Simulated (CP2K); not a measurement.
# HNO2 (nitrous acid): revPBE-D3(BJ)/TZV2P-MOLOPT-PBE-GTH (core potential)

Aim: the vertical singlet–triplet gap of HNO2 (nitrous acid) at revPBE-D3(BJ)/TZV2P-MOLOPT-PBE-GTH (core potential), from 2 runs. 

Program for the calculation: CP2K 2026.2.

**What is known from experiment.**

Nitrous acid has planar trans and cis conformers, which need separate calculations. For the ideal gas at 0 K, a reference work gives formation enthalpies from the elements of $-17.37 \pm 0.32$ kcal/mol (trans) and $-16.85 \pm 0.32$ kcal/mol (cis) [1]. Another compilation gives $-78.66$ and $-76.57$ kJ/mol, respectively, for the gas [2]; these fit room temperature rather than 0 K, since the thermal shift makes the formation enthalpy more negative by roughly 6 kJ/mol. Both place trans lower, by $0.52$ kcal/mol [1] and $2.09$ kJ/mol [2]. Zero-point energy makes the 0 K formation enthalpies less negative than static reaction energies, by roughly 5 kcal/mol. The total dipole moment of the gas-phase cis conformer is compiled as $1.423$ D [4].

Infrared spectra were taken at 11 K in solid argon, on material sublimed from electron-irradiated ice and redeposited with the argon; both conformers were identified by comparison with literature band positions [3]. The trans lines include the O–H stretch at $3568.4$ cm$^{-1}$, the N=O stretch at $1688.1$ cm$^{-1}$ and, as the lower member of a close pair, the N–O–H bend at $1263.8$ cm$^{-1}$ [3]. For cis, the N=O stretch lies at $1632.8$ cm$^{-1}$ and the N–O stretch at $850.2$ cm$^{-1}$ [3]. These are anharmonic fundamentals of a molecule held in a matrix. A harmonic calculation should place the O–H stretch higher, by roughly 200 cm$^{-1}$, mostly through anharmonicity, with a smaller contribution from the lowering of this mode by argon.

Sources

[1] a printed reference work, on enthalpies of formation of small gas molecules
[2] a printed reference work, on thermochemical data and chemical exergy of inorganic compounds
[3] "VIZSLA -- Versatile Ice Zigzag Sublimation Setup for Laboratory Astrochemistry" (2021, arXiv:2107.00445)
[4] a printed reference work, on electric dipole moments of small molecules

This is context; the session makes no direct comparison.

## (1) The structure to begin with

The species is HNO2 (4 atoms), meant as a singlet with charge 0. As SMILES, `O=NO`. The shape is that of a PBE0-D4/def2-TZVP optimisation.

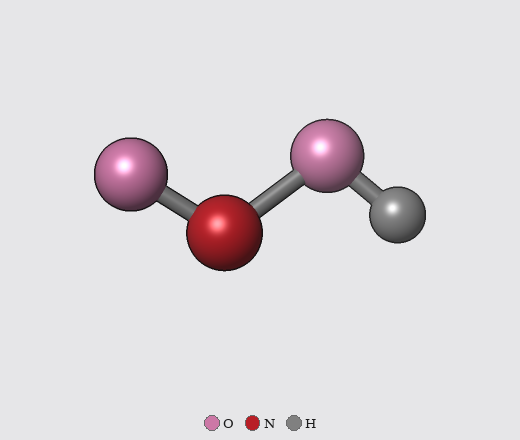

The structure, seen from a chosen angle (oxygen pink, nitrogen red, hydrogen grey).

## (2) A single-point energy at revPBE-D3(BJ)/TZV2P-MOLOPT-PBE-GTH (core potential)

The input, calc.inp:

```
&GLOBAL
    PROJECT calc
    RUN_TYPE ENERGY
    PRINT_LEVEL MEDIUM
&END GLOBAL
&FORCE_EVAL
    METHOD QS
    &DFT
        BASIS_SET_FILE_NAME BASIS_MOLOPT_UZH
        POTENTIAL_FILE_NAME POTENTIAL_UZH
        CHARGE 0
        MULTIPLICITY 1
        # Quickstep
        &QS
            METHOD GPW
            EPS_DEFAULT 1.0E-10
        &END QS
        # plane-wave cutoff in Ry
        &MGRID
            CUTOFF 400
            REL_CUTOFF 50
            NGRIDS 4
        &END MGRID
        # cluster boundary conditions
        &POISSON
            PERIODIC NONE
            POISSON_SOLVER MULTIPOLE
        &END POISSON
        # SCF settings
        &SCF
            SCF_GUESS ATOMIC
            EPS_SCF 1.0E-06
            MAX_SCF 100
            ADDED_MOS 10
            &DIAGONALIZATION
                ALGORITHM STANDARD
            &END DIAGONALIZATION
            &MIXING
                METHOD PULAY_MIXING
                ALPHA 0.3
                NBUFFER 8
            &END MIXING
        &END SCF
        # functional
        &XC
            &XC_FUNCTIONAL
                &PBE
                    PARAMETRIZATION REVPBE
                &END PBE
            &END XC_FUNCTIONAL
            &VDW_POTENTIAL
                POTENTIAL_TYPE PAIR_POTENTIAL
                &PAIR_POTENTIAL
                    TYPE DFTD3(BJ)
                    PARAMETER_FILE_NAME dftd3.dat
                    REFERENCE_FUNCTIONAL revPBE
                    R_CUTOFF 15
                &END PAIR_POTENTIAL
            &END VDW_POTENTIAL
        &END XC
        &PRINT
            &MOMENTS
                PERIODIC F
                REFERENCE COM
                MAX_MOMENT 1
            &END MOMENTS
            &MO ON
                ENERGIES T
                OCCUPATION_NUMBERS T
                NDIGITS 6
                &EACH
                    QS_SCF 0
                &END EACH
                ADD_LAST NUMERIC
            &END MO
            &HIRSHFELD OFF
            &END HIRSHFELD
        &END PRINT
    &END DFT
    # atoms, cell and kinds
    &SUBSYS
        # box in angstrom
        &CELL
            ABC [angstrom] 7.8 7.9 9.8
            PERIODIC NONE
        &END CELL
        &COORD
            O      4.292395     3.989600     6.279620
            N      4.198895     3.522970     5.219730
            O      3.516095     4.377030     4.349710
            H      3.507605     3.879880     3.520380
        &END COORD
        &KIND O
            BASIS_SET TZV2P-MOLOPT-PBE-GTH-q6
            POTENTIAL GTH-PBE-q6
        &END KIND
        &KIND N
            BASIS_SET TZV2P-MOLOPT-PBE-GTH-q5
            POTENTIAL GTH-PBE-q5
        &END KIND
        &KIND H
            BASIS_SET TZV2P-MOLOPT-PBE-GTH-q1
            POTENTIAL GTH-PBE-q1
        &END KIND
    &END SUBSYS
&END FORCE_EVAL
```

Started as:

```console
$ OMP_NUM_THREADS=1 cp2k.psmp calc.inp > calc.out
```

Log:

```text
CP2K| version string:                                       CP2K version 2026.2
[...]
 GLOBAL| Method name                                                        CP2K
[...]
 GLOBAL| Run type                                                         ENERGY
[...]
 DFT| Spin restricted Kohn-Sham (RKS) calculation                            RKS
 DFT| Multiplicity                                                             1
[...]
 DFT| Charge                                                                   0
[...]
 FUNCTIONAL| PBE:
[...]
 QS| Method:                                                                 GPW
[...]
 QS| Density cutoff [a.u.]:                                                200.0
[...]
 QS| Relative density cutoff [a.u.]:                                        25.0
[...]
                             - Atoms:                                          4
[...]
                             - Spherical basis functions:                    101
[...]
 Number of electrons:                                                         18
[...]
     1 NoMix/Diag. 0.30E+00    0.5     0.72956206       -42.5707687353 -4.26E+01
[...]
    20 Pulay/Diag. 0.30E+00    0.6     0.00000053       -42.5527652787 -2.84E-07
  *** SCF run converged in    20 steps ***
[...]
  Overlap energy of the core charge distribution:               0.00000008758885
  Self energy of the core charge distribution:               -109.33714957756355
  Core Hamiltonian energy:                                     31.35578671400264
  Hartree energy:                                              45.26844070356388
  Exchange-correlation energy:                                 -9.83634619669128
  Dispersion energy:                                           -0.00349700955622
  Total energy:                                               -42.55276527865569
[...]
                     Mulliken Population Analysis
 #  Atom  Element  Kind  Atomic population                           Net charge
       1     O        1          6.309776                             -0.309776
       2     N        2          4.552096                              0.447904
       3     O        1          6.239218                             -0.239218
       4     H        3          0.898910                              0.101090
 # Total charge                             18.000000                 -0.000000
[...]
  Dipole moment [Debye]
    X= -0.2962910E+00 Y= -0.6167678E+00 Z= -0.1960482E+01  Total=      2.0764586
 ENERGY| Total FORCE_EVAL ( QS ) energy [hartree]            -42.552765278655691
[...]
```

Run time: 13 s. Hardware: 1 thread of Arm Neoverse V2, shared host; peak memory 0.84 GiB.

## (3) The triplet at the same level

The input, molecule.xyz:

```xyz
4

O      0.413650     0.047230     1.437260
N      0.320150    -0.419400     0.377370
O     -0.362650     0.434660    -0.492650
H     -0.371140    -0.062490    -1.321980
```

The input, molecule.inp:

```
&FORCE_EVAL
  METHOD QUICKSTEP
  &DFT
    BASIS_SET_FILE_NAME BASIS_MOLOPT_UZH
    POTENTIAL_FILE_NAME POTENTIAL_UZH
    MULTIPLICITY 3
    LSD T
    &QS
      METHOD GPW
      EPS_DEFAULT 1.0E-10
    &END QS
    &MGRID
      CUTOFF 400
      REL_CUTOFF 50
      NGRIDS 4
    &END MGRID
    &POISSON
      PERIODIC NONE
      POISSON_SOLVER MULTIPOLE
    &END POISSON
    &SCF
      SCF_GUESS ATOMIC
      EPS_SCF 1.0E-06
      MAX_SCF 50
      &OT
        MINIMIZER DIIS
        PRECONDITIONER FULL_ALL
      &END OT
      &OUTER_SCF
        EPS_SCF 1.0E-06
        MAX_SCF 8
      &END OUTER_SCF
    &END SCF
    &XC
      &XC_FUNCTIONAL
        &PBE
          PARAMETRIZATION REVPBE
        &END PBE
      &END XC_FUNCTIONAL
      &VDW_POTENTIAL
        POTENTIAL_TYPE PAIR_POTENTIAL
        &PAIR_POTENTIAL
          TYPE DFTD3(BJ)
          PARAMETER_FILE_NAME dftd3.dat
          REFERENCE_FUNCTIONAL revPBE
          R_CUTOFF 15
        &END PAIR_POTENTIAL
      &END VDW_POTENTIAL
    &END XC
    &PRINT
      &MOMENTS
        PERIODIC F
        REFERENCE COM
        MAX_MOMENT 1
      &END MOMENTS
      &MO_CUBES
        NLUMO 1
        NHOMO -1
        WRITE_CUBE F
      &END MO_CUBES
      &HIRSHFELD OFF
      &END HIRSHFELD
    &END PRINT
  &END DFT
  &SUBSYS
    &CELL
      ABC 7.8 7.9 9.8
      PERIODIC NONE
    &END CELL
    &TOPOLOGY
      COORD_FILE_NAME molecule.xyz
      COORD_FILE_FORMAT XYZ
      &CENTER_COORDINATES
      &END CENTER_COORDINATES
    &END TOPOLOGY
    &KIND O
      BASIS_SET TZV2P-MOLOPT-PBE-GTH-q6
      POTENTIAL GTH-PBE-q6
    &END KIND
    &KIND N
      BASIS_SET TZV2P-MOLOPT-PBE-GTH-q5
      POTENTIAL GTH-PBE-q5
    &END KIND
    &KIND H
      BASIS_SET TZV2P-MOLOPT-PBE-GTH-q1
      POTENTIAL GTH-PBE-q1
    &END KIND
  &END SUBSYS
&END FORCE_EVAL

&GLOBAL
  PROJECT molecule
  RUN_TYPE ENERGY
  PRINT_LEVEL MEDIUM
&END GLOBAL
```

Started as:

```console
$ OMP_NUM_THREADS=1 cp2k.psmp molecule.inp > molecule.out
```

Log (excerpt; [...] marks lines left out):

```text
CP2K| version string:                                       CP2K version 2026.2
[...]
 GLOBAL| Method name                                                        CP2K
[...]
 GLOBAL| Run type                                                         ENERGY
[...]
 DFT| Spin unrestricted (spin-polarized) Kohn-Sham calculation               UKS
 DFT| Multiplicity                                                             3
[...]
 DFT| Charge                                                                   0
[...]
 FUNCTIONAL| PBE:
[...]
 QS| Method:                                                                 GPW
[...]
 QS| Density cutoff [a.u.]:                                                200.0
[...]
 QS| Relative density cutoff [a.u.]:                                        25.0
[...]
                             - Atoms:                                          4
[...]
                             - Spherical basis functions:                    101
[...]
 Number of electrons:                                                         10
[...]
     1 OT DIIS     0.15E+00    0.9     0.09645453       -39.8754665735 -3.99E+01
[...]
    47 OT SD       0.15E+00    1.0     0.00000072       -42.4619520412  1.10E-09
  *** SCF run converged in    47 steps ***
[...]
  Overlap energy of the core charge distribution:               0.00000008758885
  Self energy of the core charge distribution:               -109.33714957756355
  Core Hamiltonian energy:                                     31.62166120648293
  Hartree energy:                                              45.14452585638232
  Exchange-correlation energy:                                 -9.88749260451108
  Dispersion energy:                                           -0.00349700955622
  Total energy:                                               -42.46195204117675
[...]
                     Mulliken Population Analysis
 #  Atom  Element  Kind  Atomic population (alpha,beta) Net charge  Spin moment
       1     O        1         3.555171     2.749907    -0.305078     0.805264
       2     N        2         2.718591     1.792049     0.489360     0.926542
       3     O        1         3.287649     3.014170    -0.301819     0.273479
[...]
  Dipole moment [Debye]
    X= -0.3357338E+00 Y= -0.6422474E+00 Z= -0.2127924E+01  Total=      2.2479460
[...]
 HOMO - LUMO gap [eV] :    2.525090
 ENERGY| Total FORCE_EVAL ( QS ) energy [hartree]            -42.461952041176751
[...]
```

Wall time 49 s (1 thread of Arm Neoverse V2, shared host); peak memory 0.66 GiB.

## (4) Results

At revPBE-D3(BJ)/TZV2P-MOLOPT-PBE-GTH (core potential):

```
                                        quantity         value
                           singlet: total energy  -42.55277 Eh
                          singlet: dipole moment        2.08 D
                            singlet: HOMO energy      -6.43 eV
                            singlet: LUMO energy      -3.27 eV
                          singlet: HOMO–LUMO gap       3.16 eV
                      singlet: dispersion energy  -9.18 kJ/mol
                           triplet: total energy  -42.46195 Eh
                          triplet: dipole moment        2.25 D
     triplet: HOMO energy (highest over α and β)      -3.75 eV
                      triplet: dispersion energy  -9.18 kJ/mol
                                   triplet: ⟨S²⟩         2.005
vertical energy of the triplet above the singlet      2.471 eV
```

At this shape the triplet lies 2.47 eV (57 kcal/mol) above the singlet.
